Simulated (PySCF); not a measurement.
**FCI/STO-6G run of NO2 (nitrogen dioxide)**

What is the energy change on altering one bond length of NO2 (nitrogen dioxide) at FCI/STO-6G? The job is set up through a Python script.

Program for the calculation: PySCF 2.14.0.

17 further runs of the same task are left out: 7 that didn't finish, 10 set aside as unsound or not needed.

**Experimental background.**

Nitrogen dioxide is a bent molecule. In the gas phase, a compiled structure gives an N–O bond length of 1.188 ± 0.005 Å and an O–N–O angle of 134.10 ± 0.25° [4].

Its compiled enthalpy of formation from the elements, for the ideal gas at 0 K, is 8.59 ± 0.2 kcal/mol [1]. At 298 K, reference works give 34.23 ± 0.5 kJ/mol [2] and 7.93 kcal/mol [3]. The second of these is about 33 kJ/mol, so the two differ by roughly 1 kJ/mol, more than the uncertainty attached to the first. The molar heat capacity of the gas at constant volume is listed as 6.9 cal/(mol K) at room temperature [8].

The first adiabatic ionisation energy is 9.586 ± 0.002 eV [6] and the electron affinity 2.273 eV [7], both compiled values. The gas-phase proton affinity is tabulated as 591.0 kJ/mol [5]. For the oxygen 1s level, a compilation of gas-phase photoelectron data gives a binding energy of 541.3 eV [11].

The permanent electric dipole moment is listed as 0.316 × 10⁻¹⁸ esu cm, and the mean polarisability volume as 30.2 × 10⁻²⁵ cm³ [9].

In the near infrared, the ν₁+3ν₃ combination band of the main isotopologue, ¹⁶O¹⁴N¹⁶O, is centred at 5984.7 cm⁻¹, a value quoted from earlier work [10]. The same band of ¹⁸O¹⁴N¹⁸O was first observed at 5854 cm⁻¹, with a Fourier-transform spectrometer coupled to an optical cavity that lengthens the absorption path [10]. That measurement was made at room temperature on a gas mixture at a total pressure of 8.2 mbar, prepared by oxygen exchange between NO₂ and H₂¹⁸O [10]. Replacing both oxygen atoms thus lowers the band centre by about 131 cm⁻¹. Because of anharmonicity, both centres lie below the corresponding sums of harmonic wavenumbers.

Sources

[1] a printed reference work, on enthalpies of formation of small gas molecules
[2] a printed reference work, on thermodynamic properties of minerals and nitrogen compounds
[3] a printed reference work, on thermochemical properties of nickel, niobium and nitrogen compounds
[4] a printed reference work, on bond lengths and angles of inorganic molecules
[5] a printed reference work, on gas-phase proton affinities and ionisation energies
[6] a printed reference work, on ionisation energies of gas-phase atoms and small molecules
[7] a printed reference work, on electron affinities and ionization of atoms and molecules
[8] a printed reference work, on kinetic theory and specific heats of gases
[9] a printed reference work, on physical properties of adsorbate gases and vapors
[10] "Experimental observation of the ν1+3ν3 combination bands of 16O14N18O and 18O14N18O in the near infrared spectral region" (2024, doi:10.1016/j.heliyon.2024.e24853)
[11] a printed reference work, on core-level binding energies from photoelectron spectroscopy

This is context; the session makes no direct comparison.

### Step 1. The structure to begin with

NO2: 3 atoms, total charge 0, spin state doublet. As SMILES, `[O]N=O`. The coordinates come from a PBE0-D4/def2-TZVP relaxation.

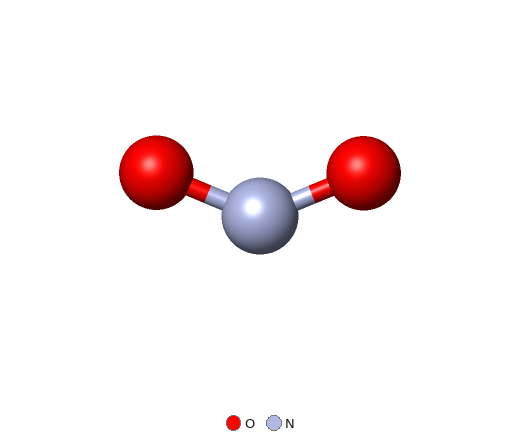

Viewed from a chosen angle; oxygen red, nitrogen light blue.

### Step 2. The energy at FCI/STO-6G

input.py reads:

```python
# nitrogen dioxide
from pyscf import gto, mcscf

molecule = gto.M(
    atom='O 0.209760 -1.082190 0.000620; N -0.265470 -0.009110 -0.145890; O 0.055690 1.091300 0.145270',
    spin=1,
    basis='sto-6g',
    verbose=4,
    max_memory=1860,
    charge=0,
)

mf = molecule.ROHF()
mf.conv_tol = 1e-10
mf.kernel()
if not mf.converged:
    mf = mf.newton().run(mf.mo_coeff, mf.mo_occ)

cas = mcscf.CASCI(mf, mf.mo_coeff.shape[-1] - 3, (molecule.nelec[0] - 3, molecule.nelec[1] - 3))  # full CI above the frozen core
cas.fix_spin_(ss=0.75)
cas.kernel()
e_final = cas.e_tot
print(f'total energy: {e_final:.8f} hartree')
```

The run is started by

```
$ OMP_NUM_THREADS=1 python input.py
```

Output:

```text
PySCF version 2.14.0

[INPUT] num. atoms = 3
[INPUT] num. electrons = 23
[INPUT] charge = 0
[INPUT] spin (= nelec alpha-beta = 2S) = 1
[INPUT] symmetry False subgroup None
[INPUT] Mole.unit = angstrom
[INPUT] Symbol           X                Y                Z      unit          X                Y                Z       unit  Magmom
[INPUT]  1 O      0.209760000000  -1.082190000000   0.000620000000 AA    0.396388951889  -2.045042714743   0.001171630197 Bohr   0.0
[INPUT]  2 N     -0.265470000000  -0.009110000000  -0.145890000000 AA   -0.501665594288  -0.017215404995  -0.275692144313 Bohr   0.0
[INPUT]  3 O      0.055690000000   1.091300000000   0.145270000000 AA    0.105238847877   2.062258119738   0.274520514116 Bohr   0.0

nuclear repulsion = 65.6205622004729
number of shells = 9
number of NR pGTOs = 90
number of NR cGTOs = 15
basis = sto-6g
ecp = {}

******** <class 'pyscf.scf.rohf.ROHF'> ********
method = ROHF
initial guess = minao
damping factor = 0
level_shift factor = 0
DIIS = <class 'pyscf.scf.diis.CDIIS'>
diis_start_cycle = 1
diis_space = 8
diis_damp = 0
SCF conv_tol = 1e-10
SCF conv_tol_grad = None
SCF max_cycles = 50
direct_scf = True
direct_scf_tol = 1e-13
num. doubly occ = 11  num. singly occ = 1
Set gradient conv threshold to 1e-05
init E= -204.045776336648
  HOMO = -0.0782203294444255  LUMO = 0.0839836733018966  gap/eV = 4.41380
cycle= 1 E= -203.063174032792  delta_E= 0.983  |g|= 0.69  |ddm|= 2.12
  HOMO = -0.13710366309671  LUMO = 0.155513212573805  gap/eV = 7.96251
cycle= 2 E= -203.155871372096  delta_E= -0.0927  |g|= 0.403  |ddm|= 0.872
  HOMO = -0.103627074511651  LUMO = 0.201458057311642  gap/eV = 8.30179
cycle= 3 E= -203.203712972647  delta_E= -0.0478  |g|= 0.0166  |ddm|= 0.311
  HOMO = -0.0971205726224856  LUMO = 0.206509940641086  gap/eV = 8.26221
cycle= 4 E= -203.203993076634  delta_E= -0.00028  |g|= 0.0083  |ddm|= 0.0397
  HOMO = -0.0988822060871265  LUMO = 0.205502550588259  gap/eV = 8.28273
cycle= 5 E= -203.204045491063  delta_E= -5.24e-05  |g|= 0.00186  |ddm|= 0.0178
  HOMO = -0.0986712210078901  LUMO = 0.20561112059732  gap/eV = 8.27994
cycle= 6 E= -203.20404921257  delta_E= -3.72e-06  |g|= 0.000423  |ddm|= 0.00434
  HOMO = -0.0987839877631039  LUMO = 0.20554228552645  gap/eV = 8.28114
cycle= 7 E= -203.204049511292  delta_E= -2.99e-07  |g|= 0.000152  |ddm|= 0.00132
  HOMO = -0.0987785617016218  LUMO = 0.205545733271878  gap/eV = 8.28109
cycle= 8 E= -203.20404952497  delta_E= -1.37e-08  |g|= 6.36e-05  |ddm|= 0.000261
  HOMO = -0.098766476480746  LUMO = 0.20555345496829  gap/eV = 8.28097
cycle= 9 E= -203.204049527223  delta_E= -2.25e-09  |g|= 5.01e-06  |ddm|= 0.000109
  HOMO = -0.0987696972821904  LUMO = 0.205551867049905  gap/eV = 8.28101
cycle= 10 E= -203.204049527244  delta_E= -2.05e-11  |g|= 9.79e-07  |ddm|= 1.49e-05
  HOMO = -0.0987691034702799  LUMO = 0.205552028735061  gap/eV = 8.28100
Extra cycle  E= -203.204049527245  delta_E= -1.02e-12  |g|= 4.99e-07  |ddm|= 1.67e-06
converged SCF energy = -203.204049527245

******** <class 'pyscf.mcscf.casci.CASCI'> ********
CAS (9e+8e, 12o), ncore = 3, nvir = 0
natorb = False
canonicalization = True
sorting_mo_energy = False
******** <class 'pyscf.fci.addons.SpinPenaltyFCISolver'> ********
max. cycles = 200
conv_tol = 1e-08
davidson only = True
linear dependence = 1e-12
level shift = 0.001
max iter space = 12
nroots = 1
pspace_size = 400
spin = None
Density matrix diagonal elements [1.99307162 1.99078389 1.98759942 1.9796094  1.95667222 1.96959963
 1.94402315 1.88183418 1.05618366 0.16471822 0.04736685 0.02853777]
CASCI converged
CASCI E = -203.427428897196  E(CI) = -76.1421639043697  S^2 = 0.7500000
total energy: -203.42742890 hartree
```

It took 3.6 s on 1 thread of Arm Neoverse V1, shared host; peak memory 0.14 GiB.

### Step 3. The distorted shape at the same level

job.py reads:

```python
from pyscf import gto, scf, mcscf

mol = gto.Mole()
mol.atom = '''
O     -0.331908    -4.540451    -0.659093
N     -1.229962    -2.512623    -0.935957
O      0.105239     2.062258     0.274521
'''
mol.verbose = 3
mol.spin = 1
mol.charge = 0
mol.unit = 'bohr'
mol.basis = 'sto-6g'
mol.max_memory = 1860
mol.build()

myscf = scf.ROHF(mol)
myscf.conv_tol = 1e-10
myscf.kernel()
if not myscf.converged:
    myscf = myscf.newton().run(myscf.mo_coeff, myscf.mo_occ)

cas = mcscf.CASCI(myscf, myscf.mo_coeff.shape[-1] - 3, (mol.nelec[0] - 3, mol.nelec[1] - 3))  # full CI above the frozen core
cas.fix_spin_(ss=0.75)
cas.kernel()
e_final = cas.e_tot
print(f'total energy: {e_final:.8f} hartree')
```

The run is started by

```
$ OMP_NUM_THREADS=1 python job.py
```

Output:

```text
converged SCF energy = -203.138801642514
CASCI E = -203.422704221508  E(CI) = -65.4797042260380  S^2 = 0.7500000
total energy: -203.42270422 hartree
```

Run time: 7.8 s. Hardware: 1 thread of Arm Neoverse V1, shared host; peak memory 0.14 GiB.

### Step 4. What came out

Level: FCI/STO-6G, 3 core orbitals frozen.

| quantity | value |
| --- | --- |
| first shape: total energy | -203.42743 Eh |
| first shape: dipole moment (Hartree–Fock density) | 0.29 D |
| first shape: correlation energy (3 core orbitals frozen) | -223.4 mEh |
| distorted shape: total energy | -203.42270 Eh |
| distorted shape: dipole moment (Hartree–Fock density) | 0.13 D |
| distorted shape: correlation energy (3 core orbitals frozen) | -283.9 mEh |
| energy change with the N2–O3 bond stretched from 1.183 to 2.602 Å | 0.129 eV |

What this shows: With the N2–O3 bond stretched from 1.183 to 2.602 Å the energy rises by 0.13 eV (12.4 kJ/mol). The first shape isn't relaxed at this level, so the change isn't measured from a minimum. The minimal basis adds a large error of its own. Mulliken charges (first shape) of the mean-field density run from -0.12 on O1 to +0.23 on N2. Mulliken charges (distorted shape) of the mean-field density run from -0.07 on O1 to +0.07 on N2.
